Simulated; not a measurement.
# Fe: relaxing cell and atoms and elastic constants

Aim: for Fe, 2 runs in a chain (relaxing cell and atoms and elastic constants).

Method: DFT PBEsol, scalar-relativistic, plane waves, PAW.

**Experimental background.**

The phase is α-iron, space group Im-3m, stable at ambient pressure up to 911 °C and ferromagnetic below its Curie point. Values from reference works are called compiled below; they set the scale and are not fine tests.

The lattice constant is 2.83873 ± 0.00010 Å at room temperature and 4.2 GPa, from Rietveld refinement of neutron diffraction [2]. The bcc iron had formed by decomposition of a deuteride and made up just under half of the sample by mass [2]. A calculation should be compared at that pressure, since the lattice constant is larger at ambient pressure. In a 44 nm epitaxial film on MgO(001), EXAFS gives a nearest-neighbour distance of 2.467 ± 0.004 Å, with a general statistical error of 0.01 Å for such distances [5]. This is slightly below the usual bulk distance at ambient pressure.

The compiled room-temperature elastic constants are C₁₁ = 237, C₁₂ = 141 and C₄₄ = 116 GPa [1]. Polycrystalline iron has a Young's modulus of 213 GPa and a shear modulus of 83 GPa [8], which call for an orientational average of the calculated constants.

The compiled cohesive energy is 4.28 eV per atom at 0 K, relative to neutral ground-state atoms [7]. The α–γ transition at 911 °C takes up 0.90 kJ/mol [12]. It starts from paramagnetic iron, as the Curie point is 770 °C [10], so it does not measure the energy difference between ferromagnetic bcc and fcc iron at zero kelvin.

The same neutron refinement gives a moment of 2.1 ± 1.1 μB per atom [2], too uncertain to test a calculation; the usual value is roughly 2.2 μB. The compiled hyperfine field, from ⁵⁷Fe Mössbauer spectroscopy at 298 K, has a magnitude of 33.04 ± 0.03 T [3]; its sign is negative. The compiled spin-wave stiffness is 281 meV Å², one of several literature values between 266 and 310 meV Å² listed there [11], and the anisotropy constant K₁ is 4.8 × 10⁴ J/m³ at room temperature [9].

Low-temperature calorimetry gives a compiled electronic specific heat coefficient of 5.0 mJ/(mol K²) and a Debye temperature of 464 K [6]. The former includes many-body enhancement and so exceeds what the bare band density of states gives.

Valence-band photoemission at normal emission from epitaxial Fe on ZnSe(001) shows overlapping structures 0.3 and 0.8 eV below the Fermi level, and a further peak at 2.6 eV that is clear above two monolayers [13]. Earlier work on bulk Fe(001), quoted there, places the majority-spin features near Γ at 0.7 and 2.3 eV, and assigns a feature at 0.3 eV to minority spin [13]. Angular integration and photon energy may account for part of the difference. These are peak positions, not exact band energies at Γ, and correlation narrows the measured d bands relative to Kohn–Sham bands.

For the pure metal, the Fe 2p₃/₂ binding energy and the L₃ absorption edge both lie at 707.2 ± 0.1 eV [4]. Both involve a core hole, so neither should be compared with a ground-state core eigenvalue.

Sources

[1] a printed reference work, on elastic constants and waves in cubic crystals
[2] "Hexagonal Close-packed Iron Hydride behind the Conventional Phase Diagram" (2019, doi:10.1038/s41598-019-48817-7)
[3] a printed reference work, on Moessbauer parameters of iron-bearing minerals
[4] "Chemical Interaction and Electronic Structure in a Compositionally Complex Alloy: a Case Study by means of X-ray Absorption and X-ray Photoelectron Spectroscopy" (2020, arXiv:2009.11398)
[5] "Crystal structure and local ordering in epitaxial Fe$_{100-x}$Ga$_x$/MgO(001) films" (2018, arXiv:1802.08740)
[6] a printed reference work, on low temperature specific heats of metals
[7] a printed reference work, on covalent crystals and cohesive energies of elements
[8] a printed reference work, on elastic moduli of polycrystals and temperature coefficients
[9] a printed reference work, on magnetic properties of transition metals for spintronics
[10] a printed reference work, on magnetic properties of alloys, antiferromagnets and ferromagnetic elements
[11] a printed reference work, on exchange stiffness and micromagnetic parameters of ferromagnets
[12] a printed reference work, on enthalpies of phase change and heat capacities
[13] "Interface bonding of a ferromagnetic/semiconductor junction : a photoemission study of Fe/ZnSe(001)" (2006, arXiv:cond-mat/0601710)

The values used for the comparison:

From “Pressure Induced Densification and Compression in a Reprocessed Borosilicate Glass”, 2018, pmc:5793612, for a bulk crystal of Fe: bulk modulus 166.4 GPa.

A printed reference work, textbook reports, for a bulk crystal of Fe at 298 K: lattice constant a 2.866 Å.

The results are compared with them further down.

## 1. The structure to begin with

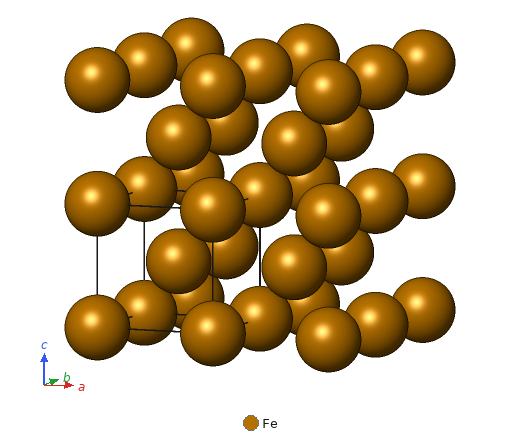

Start, viewed slightly off an axis; iron orange. 2×2×2 cells are drawn. Atoms on the faces are drawn again on the opposite ones. The cell drawn here is the conventional one.

Coordinates:

```cif
data_structure
_symmetry_space_group_name_H-M 'Im-3m'
_symmetry_Int_Tables_number 229
_cell_length_a 2.8300
_cell_length_b 2.8300
_cell_length_c 2.8300
_cell_angle_alpha 90.000
_cell_angle_beta 90.000
_cell_angle_gamma 90.000
_cell_volume 22.67
loop_
_atom_site_label
_atom_site_type_symbol
_atom_site_symmetry_multiplicity
_atom_site_Wyckoff_symbol
_atom_site_fract_x
_atom_site_fract_y
_atom_site_fract_z
_atom_site_occupancy
Fe1 Fe 2 a 0.00000 0.00000 0.00000 1
```

## 2. Relaxing cell and atoms: Fe, moments +

File input.yaml:

```yaml
crystal:
  lattice:
    - [-1.415, 1.415, 1.415]
    - [1.415, -1.415, 1.415]
    - [1.415, 1.415, -1.415]
  atoms:
    - { symbol: Fe, position: [0.0, 0.0, 0.0], spin: 2.2 }
magnetization:
  spin_polarized: true
scf:
  occupations: { method: gaussian, width: 0.1 }
output:
  forces: true
  stress: true
  eigenvalues: true
  populations: true
  write_density: true
  write_potential: true
  elf: true
  volumetric_format: npy
kpoints:
  mp_grid: { grid: [64, 64, 64] }
hamiltonian:
  xc: pbesol
relax:
  f_tol: 0.003
  max_steps: 60
  cell: { stress_tol: 0.02 }
```

Command:

```bash
$ dft run input.yaml --threads 8 --pin off --max-ram 24576MiB --backend cpu --events-out ev --progress --plain --runs-dir out
```

Standard output:

```text
Warning: RAYON_NUM_THREADS=8 ignored (pool sized by the plan → 8); use --threads N
Engine: dft, x86_64-unknown-linux-gnu
Pseudopotentials: kind: paw
Pseudopotential: Fe, paw, valence charge 16, recommended cutoff 420 eV (normal), Fe.paw
Functional definition: PBEsol
  exchange = pbesol_x
  correlation = pbesol_c
Crystal: 1 atoms, lattice volume = 11.333 Å³
Basis set: ecut = 420 eV, 225 PW (Γ), exchange–correlation on 36×36×36 points (8 copies of the dense FFT grid, shifted against one another)
Bands: 14, of which v1, the nominal top of the filled ones, is band 8 counted from 1 (7 counted from 0)
Symmetry: 48 space group operations
Space group: Im-3m (ITA 229), of the structure as read, at distance tolerance 2.2e-5 Å
Magnetic group: BNS 229.140 (UNI 1642), of the structure as read, at distance tolerance 2.2e-5 Å
k-points: 6273 of 262144
Non-local potential: Fe, projectors of the file, l = 0: 3, l = 1: 2, l = 2: 3, l = 3: 1
PAW form: soft (Blöchl's): semilocal exchange-correlation on the pseudo side does not see the compensation charge
PAW frozen core: Fe, regenerated for the run's functional, and the local potential with it (the file was generated under x = pbe(κ = 0.804, μ = 0.2195149727645171), c = pbe(β = 0.06672455060314922))
PAW one-centre angular grid: Fe, 590 points (default); XC on 64 Gauss nodes
Initial density: superposition of atomic densities (chi_scale 0.1, normalization cell)
Starting moments: Σ|m| = 2.2 μB on 1 of 1 site
Initial wavefunctions: pseudopotential atomic-orbital guess
Functional: x = pbesol(κ = 0.804, μ = 0.12345679012345678), c = pbesol(β = 0.046)
SCF iter   1: F=—  HF=-4449.087964 eV  |F-HF|=—  |Δ(HF+E_count)|=         —  Δρ=1.03e-1 (↑6.88e-2 ↓1.03e-1)  dr2=2.05e0  dr2_m=8.64e-2  M=2.058 μB ∫|m|=2.083 μB  β_m=0.30  ethr=3.10e-3  ⟨swp⟩=4.7  Hψ=838626  notcnv=0
Mixer restart at iter 1: flushing history
preconditioner: auto → none  [metal: Δε(μ)=0.000 eV  Ē_g=14.444 eV  σ=0.100 eV  W_gap=0.00  n_scr=0 (ndim 8)  ℏωp=31.2 eV  f_vac=0.000  D(μ)=0.86/eV (n_scr^D=12)]
SCF iter   2: F=—  HF=-4448.220664 eV  |F-HF|=—  |Δ(HF+E_count)|=   8.67e-1  Δρ=4.45e-2 (↑4.45e-2 ↓2.68e-2)  dr2=3.62e-2  dr2_m=1.21e-1  M=2.130 μB ∫|m|=2.178 μB  β_m=0.29  ethr=3.10e-3  ⟨swp⟩=3.4  Hψ=440858  notcnv=0  defer=15357
SCF iter   3: F=—  HF=-4448.452491 eV  |F-HF|=—  |Δ(HF+E_count)|=         —  Δρ=3.48e-2 (↑3.48e-2 ↓2.96e-2)  dr2=5.28e-3  dr2_m=1.05e-1  M=2.176 μB ∫|m|=2.239 μB  β_m=0.29  ethr=2.26e-4  ⟨swp⟩=2.7  Hψ=355436  notcnv=0  defer=15415
Mixer restart at iter 3: flushing history
SCF iter   4: F=—  HF=-4448.601595 eV  |F-HF|=—  |Δ(HF+E_count)|=   1.49e-1  Δρ=2.53e-2 (↑2.53e-2 ↓2.16e-2)  dr2=3.43e-3  dr2_m=5.54e-2  M=2.172 μB ∫|m|=2.242 μB  β_m=0.64  ethr=3.30e-5  ⟨swp⟩=2.0  Hψ=323436  notcnv=0  defer=15414
SCF iter   5: F=—  HF=-4448.829472 eV  |F-HF|=—  |Δ(HF+E_count)|=   2.28e-1  Δρ=7.75e-3 (↑7.75e-3 ↓1.41e-3)  dr2=6.60e-3  dr2_m=1.33e-3  M=2.175 μB ∫|m|=2.267 μB  β_m=0.82  ethr=2.14e-5  ⟨swp⟩=2.2  Hψ=342577  notcnv=0  defer=15407
SCF iter   6: F=—  HF=-4448.838843 eV  |F-HF|=—  |Δ(HF+E_count)|=   9.37e-3  Δρ=1.00e-2 (↑1.00e-2 ↓3.61e-3)  dr2=1.21e-2  dr2_m=1.21e-3  M=2.151 μB ∫|m|=2.247 μB  β_m=0.61  ethr=2.14e-5  ⟨swp⟩=2.0  Hψ=385731  notcnv=0  defer=15344
SCF iter   7: F=—  HF=-4448.835234 eV  |F-HF|=—  |Δ(HF+E_count)|=   3.61e-3  Δρ=2.99e-3 (↑2.99e-3 ↓1.13e-3)  dr2=1.09e-3  dr2_m=1.03e-4  M=2.162 μB ∫|m|=2.258 μB  β_m=0.80  ethr=2.14e-5  ⟨swp⟩=2.5  Hψ=306421  notcnv=0  defer=15271
SCF iter   8: F=—  HF=-4448.834887 eV  |F-HF|=—  |Δ(HF+E_count)|=   3.47e-4  Δρ=5.22e-4 (↑5.22e-4 ↓2.26e-4)  dr2=3.56e-5  dr2_m=2.66e-6  M=2.166 μB ∫|m|=2.263 μB  β_m=0.90  ethr=6.81e-6  ⟨swp⟩=1.8  Hψ=217719  notcnv=0  defer=15262
SCF iter   9: F=—  HF=-4448.834877 eV  |F-HF|=—  |Δ(HF+E_count)|=   1.07e-5  Δρ=1.81e-5 (↑1.81e-5 ↓8.10e-6)  dr2=2.59e-8  dr2_m=6.78e-9  M=2.167 μB ∫|m|=2.264 μB  β_m=0.95  ethr=2.22e-7  ⟨swp⟩=2.3  Hψ=274278  notcnv=0  defer=15265
SCF iter  10: F=-4448.834877 eV  HF=-4448.834877 eV  |F-HF|=3.39e-9  |Δ(HF+E_count)|=   4.47e-8  Δρ=5.04e-6 (↑5.04e-6 ↓2.67e-6)  dr2=4.95e-9  dr2_m=3.81e-10  M=2.167 μB ∫|m|=2.264 μB  ethr=1.62e-10  ⟨swp⟩=8.2  Hψ=992202  notcnv=0
SCF 1 converged in 10 iterations: F = -4448.834877 eV  dr2 = 4.95e-9
relax step   1: F+E_penalty+E_count = -4448.83487661 eV  Δ(F+E_penalty+E_count) = +0.000e0 eV  max|allowed force component| = 0.000e0 eV/Å  Δτ_max = 0.0000 Å  P = -9.242 GPa  Ω = 11.333 Å³  (10 SCF iters, dr2 threshold 1.00e-7 eV, accepted)
[... 16 lines left out ...]
relax step   2: F+E_penalty+E_count = -4448.84777535 eV  Δ(F+E_penalty+E_count) = -1.290e-2 eV  max|allowed force component| = 0.000e0 eV/Å  Δτ_max = 0.0000 Å  P = -4.001 GPa  Ω = 11.029 Å³  energy of the carried Pulay correction = +1.952e-4 eV  (8 SCF iters, dr2 threshold 1.00e-7 eV, accepted)
[... 12 lines left out ...]
relax step   3: F+E_penalty+E_count = -4448.85047278 eV  Δ(F+E_penalty+E_count) = -2.697e-3 eV  max|allowed force component| = 0.000e0 eV/Å  Δτ_max = 0.0000 Å  P = +0.392 GPa  Ω = 10.807 Å³  energy of the carried Pulay correction = +3.406e-4 eV  (8 SCF iters, dr2 threshold 1.00e-7 eV, accepted)
[... 10 lines left out ...]
relax step   4: F+E_penalty+E_count = -4448.85048312 eV  Δ(F+E_penalty+E_count) = -1.034e-5 eV  max|allowed force component| = 0.000e0 eV/Å  Δτ_max = 0.0000 Å  P = -0.005 GPa  Ω = 10.826 Å³  energy of the carried Pulay correction = +3.281e-4 eV  (6 SCF iters, dr2 threshold 1.00e-7 eV, accepted)
[... 12 lines left out ...]
relax step   5: F+E_penalty+E_count = -4448.85020139 eV  Δ(F+E_penalty+E_count) = +2.817e-4 eV  max|allowed force component| = 0.000e0 eV/Å  Δτ_max = 0.0000 Å  P = -0.019 GPa  Ω = 10.826 Å³  stress off target by 1.89e-2 GPa  SCF on the basis re-selected at this cell (its energy is not comparable with the rows above)  (8 SCF iters)
basis re-selected at this cell: Δ(F+E_penalty+E_count) = +2.817e-4 eV, ΔP = -0.014 GPa vs the last step (what re-selecting the basis moved, of the pressure what is left beyond the Pulay correction that the steps carried, after the strain that the cell walked since its last selection, with what the two solves' SCF thresholds leave and, on support functions, any second-order correction that the steps lacked; it is no measure of the basis error at this ecutwfc). This SCF's stress stands 1.89e-2 GPa from its target on what of the cell is left free (relax.cell.stress_tol is 2.00e-2 GPa) and its largest allowed force component is 0.00e0 eV/Å (relax.f_tol is 3.00e-3 eV/Å): within both
SCF converged after 8 iterations
Magnetization: 2.0977 μB (9.0489 up, 6.9511 down)
Absolute magnetization: 2.1825 μB (∫|ρ↑−ρ↓|, with the PAW one-centre terms)
Spin contamination: 0.0282 ħ² per cell (⟨S²⟩ above its minimum at these occupations)
Per-site moments (μB) at R_I (Å): [(2.124435492005656, 0.995685779172484)]
Free energy (F): -4448.850201 eV
Harris-Foulkes:  -4448.850201 eV  (|F-HF|=9.09e-13)
Internal energy: -4448.845511 eV  (E = F + TS)
E sigma→0 (E₀):  -4448.847856 eV
Entropy (-TS):   -0.004690 eV (-4.690 meV/atom)
Fermi energy:    19.545006 eV
--- Per-component energies (eV) ---
  E_band       = -196.434319
  E_kinetic    = 352.212128
  E_local      = -2004.120880  (includes V_loc(G=0)·N_el)
  E_nonlocal   = 218.980536
  E_hartree    = 842.751365
  E_xc         = -117.732547
  E_vxc        = -152.249751  (∫ρ·V_xc dr)
  E_paw        = -1334.515807  (= ΣΔE_a)
  E_vpaw       = -296.759855  (= ΣTr[D̂ρ^β])
  E_aug_tail   = 0.000786  (compensation charges beyond the density's cutoff)
  E_ewald      = -2406.600293
  E_core_change = 0.179202  (= ΣΔE_core)
  E_smearing   = -0.004690  (= −TS)
  E_closure    = 0.000000  (closes the sum)
  Σ components = -4448.850201   (vs F -4448.850201, Δ=0.00e0)
--- Forces (eV/Å), atoms counted from 1 ---
  atom   1  Fe    -0.00000000     0.00000000    -0.00000000
  max |Σ_I F_I| component: 5.96e-32 eV/Å
--- Stress (GPa, compression-positive) ---
       -0.018899      -0.000000      -0.000000
       -0.000000      -0.018899      -0.000000
       -0.000000       0.000000      -0.018899
  P = ⅓ Tr σ = -0.0189 GPa (-0.189 kbar)
--- Band table (eV; the first three rows and the last of 12546) ---
  k-point 0 ↑: bands = ["-68.3212", "-34.1987", "-34.1987", "-34.1987", "10.6061", "17.1028", "17.1028", "17.1028", "18.4736", "18.4736", "44.1764", "44.1764", "44.1764", "50.0284"]
  k-point 1 ↑: bands = ["-68.3210", "-34.2000", "-34.1991", "-34.1987", "10.6167", "17.0997", "17.1026", "17.1087", "18.4703", "18.4738", "44.1157", "44.1663", "44.1733", "49.9730"]
  k-point 2 ↑: bands = ["-68.3203", "-34.2036", "-34.2003", "-34.1988", "10.6485", "17.0904", "17.1020", "17.1265", "18.4605", "18.4745", "43.9382", "44.1347", "44.1639", "49.8261"]
  k-point 6272 ↓: bands = ["-65.6442", "-32.1266", "-32.1266", "-32.1266", "16.0514", "16.0514", "21.8577", "21.8577", "21.8577", "29.9382", "29.9382", "29.9382", "36.7543", "36.7543"]
--- Relaxed structure (4 steps of the walk, 4 accepted, 1 SCFs on fresh bases) ---
  F+E_penalty+E_count = -4448.85020139 eV   max|allowed force component| = 0.000e0 eV/Å   (the final SCF, on the basis selected at the relaxed cell)
  cell:  # Å, volume = 10.8261 Å³
    - [-1.3935986730509478, 1.3935986730509478, 1.3935986730509478]
    - [1.3935986730509478, -1.3935986730509478, 1.3935986730509478]
    - [1.3935986730509478, 1.3935986730509478, -1.3935986730509478]
  atoms:
    - { symbol: Fe, position: [0.0, 0.0, 0.0] }
--- Löwdin populations: 1 site ---
  site symbol       q [e]    m [muB]
     0     Fe     15.7824     2.1555
  spilling = 0.013603 (of n_electrons = 16.000000)
```

Wall time 9.4 min (8 threads of Intel Xeon at 2.50GHz (Skylake/Cascade Lake), shared host); peak memory 2.6 GiB.

Step by step:

```
step  E - E(step 1) (eV/cell)  largest force component (eV/Å)  pressure (GPa)  volume (Å³)
   1                   0.0000                          0.0000           -9.24        11.33
   2                  -0.0129                          0.0000           -4.00        11.03
   3                  -0.0156                          0.0000            0.39        10.81
   4                  -0.0156                          0.0000           -0.01        10.83
   5                  -0.0153                          0.0000           -0.02        10.83
```

Step 1 is the start. Step 5 repeats the geometry before it on a plane-wave basis chosen anew for that cell, so its energy need not be comparable with the rows above.

Lengths and angles in the start's conventional setting:

|  | before | after | change |
| --- | --- | --- | --- |
| a (Å) | 2.830 | 2.787 | -1.5 % |
| b (Å) | 2.830 | 2.787 | -1.5 % |
| c (Å) | 2.830 | 2.787 | -1.5 % |
| volume (Å³/atom) | 11.33 | 10.83 | -4.5 % |
| shortest distance (Å) | 2.451 | 2.414 | -1.5 % |
| space group (0.01 Å) | Im-3m | Im-3m | same |

Forces and stress were held to the start's 48 operations: a distortion of lower symmetry was not tested.

Site by site:

| atom | moment in the atom's sphere (μB) | Löwdin electrons |
| --- | --- | --- |
| Fe1 | 2.12 | 15.78 |

The Löwdin counts miss 0.22 of the 16 electrons, which the atomic orbitals do not span, so they are no charges.

Axes a, b and c in the maps are those of this run's conventional cell (a, b, c = 2.787, 2.787, 2.787 Å).

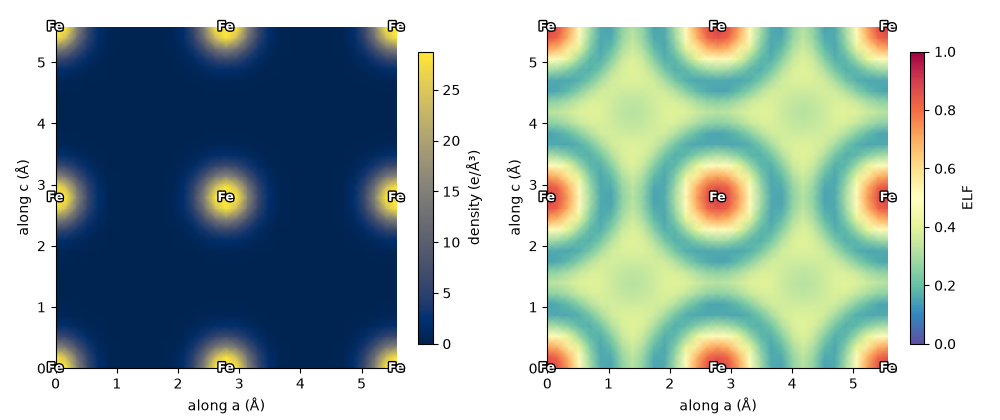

Density (left) and ELF (right) in a lattice plane of the grid's cell (edges 2.79 and 2.79 Å, at 0.000 of the third edge), which holds Fe. Only atoms in the plane are labelled; the density scale stops at 28.76 e/Å³. Both are smooth fields of the valence electrons: close to the nuclei they are not physical.

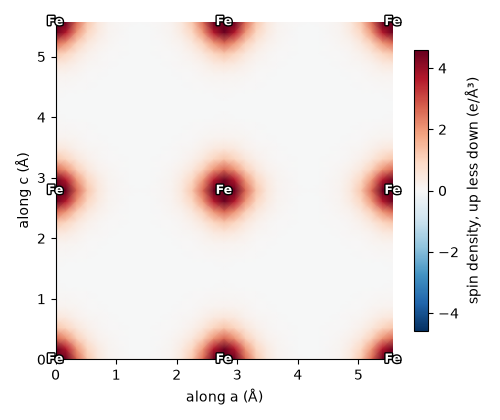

Spin density in a lattice plane of the grid's cell (edges 2.79 and 2.79 Å, at 0.000 of the third edge), which holds Fe.

(Part 1 of 2 ends here.)
